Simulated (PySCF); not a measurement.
**CH3 (methyl radical) at UB3LYP/6-31G(d) (spherical functions)**

What is the energy change on altering one bond length of CH3 (methyl radical) at UB3LYP/6-31G* (spherical functions)? Input form: a Python script.

Program for the calculation: PySCF 2.14.0.

4 further runs of the same task are left out: 4 set aside as unsound or not needed. Runs told in other sessions of the task aren't counted.

**What is known from experiment.**

The values concern the free radical, except for two hyperfine splittings taken in condensed surroundings.

The adiabatic ionisation energy from ZEKE photoelectron spectroscopy of the gas-phase radical is 9.8380 ± 0.0004 eV, as compiled in [4]. Other reference works give 9.843 eV [5] and 9.84 eV [6] for the first ionisation energy.

The compiled electron affinity is 0.08 ± 0.03 eV [1]. Photoelectron imaging at 3.5 eV of a fragment from photodissociated pyruvate anions gave an adiabatic value of about 0.1 eV; the fragment was identified as CH₃⁻ with the help of a molecular dynamics simulation [2]. This is a consistency check rather than a finer measurement.

The compiled enthalpy of formation at 298 K is 145.7 kJ/mol [7] or 146.7 kJ/mol [8], and a standard value of 145.7 kJ/mol also appears in [9]. At 0 K it is 150.0 kJ/mol [8], the more direct counterpart of a calculation without thermal terms. At 298.16 K the gas has a compiled heat capacity Cp of 9.25 cal/(mol K) and an entropy of 46.38 cal/(mol K) [3].

The compiled H₂C–H dissociation energy is 462 kJ/mol [5], which matches a bond enthalpy near 298 K. A static well depth lies higher by roughly 30 kJ/mol, mainly because the radical loses zero-point energy when the bond breaks.

The radical is planar, with H–C–H angles of 120° [11]. Compiled C–H lengths are 1.074 Å [5], 1.079 Å [11] and 1.091 Å [10]. The last is unusually long against the accepted length of about 1.08 Å, and the other two are not a test at the level of a few thousandths of an ångström.

The isotropic ¹³C coupling, measured by EPR in liquid solution, is 3.85 mT as compiled in [13]. Out-of-plane vibration mixes carbon s character into the singly occupied orbital, so a calculation at the fixed planar geometry should fall below this value.

For CD₃, made by 248 nm photolysis of CD₃CN in a frozen ionic liquid at 50 K, the line separation is 3.3 G, against a quoted literature value of 3.4 G; the lines overlap the signal of another radical [12]. A calculated proton coupling must be divided by about 6.5 before its magnitude is compared.

Sources

[1] a printed reference work, on electron affinities of molecules and radicals
[2] "Photochemistry of the pyruvate anion produces CO2, CO, CH3–, CH3, and a low energy electron" (2022, doi:10.1038/s41467-022-28582-4)
[3] a printed reference work, on ab initio thermochemistry of hydrogen abstraction reactions
[4] a printed reference work, on photoelectron spectroscopy and thermochemistry of reactive organic molecules
[5] a printed reference work, on structure and properties of AH3 type molecules
[6] a printed reference work, on gas-phase proton affinities and ionisation energies
[7] a printed reference work, on hydrocarbon photochemistry in outer planet atmospheres
[8] a printed reference work, on gas-phase enthalpies of formation of atmospheric species
[9] a printed reference work, on standard thermodynamic properties of chemical substances
[10] a printed reference work, on fitting interatomic potentials for hydrocarbons
[11] a printed reference work, on INDO calculated versus experimental small molecule geometries
[12] "EPR Study of Radicals in Irradiated Ionic Liquids and Implications for the Radiation Stability of Ionic Liquid-Based Extraction Systems" (2007, arXiv:physics/0703027)
[13] a printed reference work, on EPR hyperfine couplings of sigma-type organic radicals

The runs below aren't set against these values.

### Step 1. The structure to begin with

CH3 has 4 atoms, charge 0, and is taken as a doublet. SMILES: `[CH3]`. The coordinates come from a PBE0-D4/def2-TZVP relaxation.

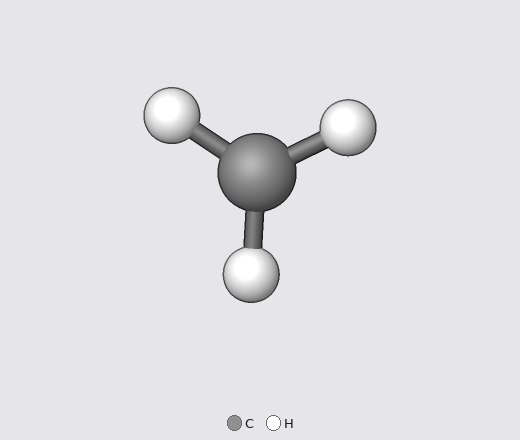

Viewed from a chosen angle; carbon grey, hydrogen white.

### Step 2. The energy at UB3LYP/6-31G(d) (spherical functions)

run.py

```python
from pyscf import gto, dft

system = gto.M(
    atom='''
C        0.000000       0.000000       0.000000
H        0.091200       0.901900       0.587200
H       -0.883200      -0.167600      -0.598700
H        0.792000      -0.734300       0.011400
''',
    max_memory=1860,
    charge=0,
    verbose=3,
    spin=1,
    basis='6-31g*',
)

myscf = dft.UKS(system, xc='b3lyp')
myscf.conv_tol = 1e-10
myscf.grids.level = 5
myscf.kernel()
if not myscf.converged:
    myscf = myscf.newton().run(myscf.mo_coeff, myscf.mo_occ)

e_final = myscf.e_tot
print(f'total energy: {e_final:.8f} hartree')
```

Command:

```bash
$ OMP_NUM_THREADS=1 python run.py
```

Standard output:

```text
converged SCF energy = -39.8375020759173  <S^2> = 0.75372807  2S+1 = 2.0037246
total energy: -39.83750208 hartree
```

Run time: 2.1 s. Hardware: 1 thread of Arm Neoverse V2, shared host; peak memory 0.19 GiB.

### Step 3. The distorted shape at the same level

run.py

```python
from pyscf import gto, dft

molecule = gto.Mole()
molecule.atom = [
    ('C', (0.706523, 0.134073, 0.478935)),
    ('H', (0.797723, 1.035973, 1.066135)),
    ('H', (-0.883200, -0.167600, -0.598700)),
    ('H', (1.498523, -0.600227, 0.490335)),
]
molecule.max_memory = 1860
molecule.basis = '6-31g*'
molecule.verbose = 3
molecule.spin = 1
molecule.build()

mf = dft.UKS(molecule, xc='b3lyp')
mf.grids.level = 5
mf.conv_tol = 1e-10
mf.kernel()
if not mf.converged:
    mf = mf.newton().run(mf.mo_coeff, mf.mo_occ)

etot = mf.e_tot
print('Final energy', etot)
```

Command:

```bash
$ OMP_NUM_THREADS=1 python run.py
```

Standard output:

```text
WARN: HOMO -0.179100182807726 >= LUMO -0.179100182807725

converged SCF energy = -39.703111960516  <S^2> = 0.89700231  2S+1 = 2.1419639
Final energy -39.703111960516026
```

It took 2.8 s on 1 thread of Arm Neoverse V2, shared host; peak memory 0.19 GiB.

### Step 4. Results

Level: UB3LYP/6-31G* (spherical functions).

```
                                                         quantity         value
                                        first shape: total energy  -39.83750 Eh
                                       first shape: dipole moment        0.00 D
                  first shape: HOMO energy (highest over α and β)      -6.10 eV
                   first shape: LUMO energy (lowest over α and β)      -1.31 eV
                                                first shape: ⟨S²⟩         0.754
                                    distorted shape: total energy  -39.70311 Eh
                                   distorted shape: dipole moment        0.65 D
              distorted shape: HOMO energy (highest over α and β)      -6.47 eV
               distorted shape: LUMO energy (lowest over α and β)      -1.80 eV
                                            distorted shape: ⟨S²⟩         0.897
energy change with the C1–H3 bond stretched from 1.080 to 1.944 Å      3.657 eV
```

**Reading.** With the C1–H3 bond stretched from 1.080 to 1.944 Å the energy rises by 3.66 eV (353 kJ/mol). The first shape isn't relaxed at this level, so the change isn't measured from a minimum. Mulliken charges (first shape) run from -0.49 on C1 to +0.16 on H2; they depend strongly on the basis. ⟨S²⟩ (distorted shape) is 0.90 where a pure doublet has 0.75: the reference is spin-contaminated.
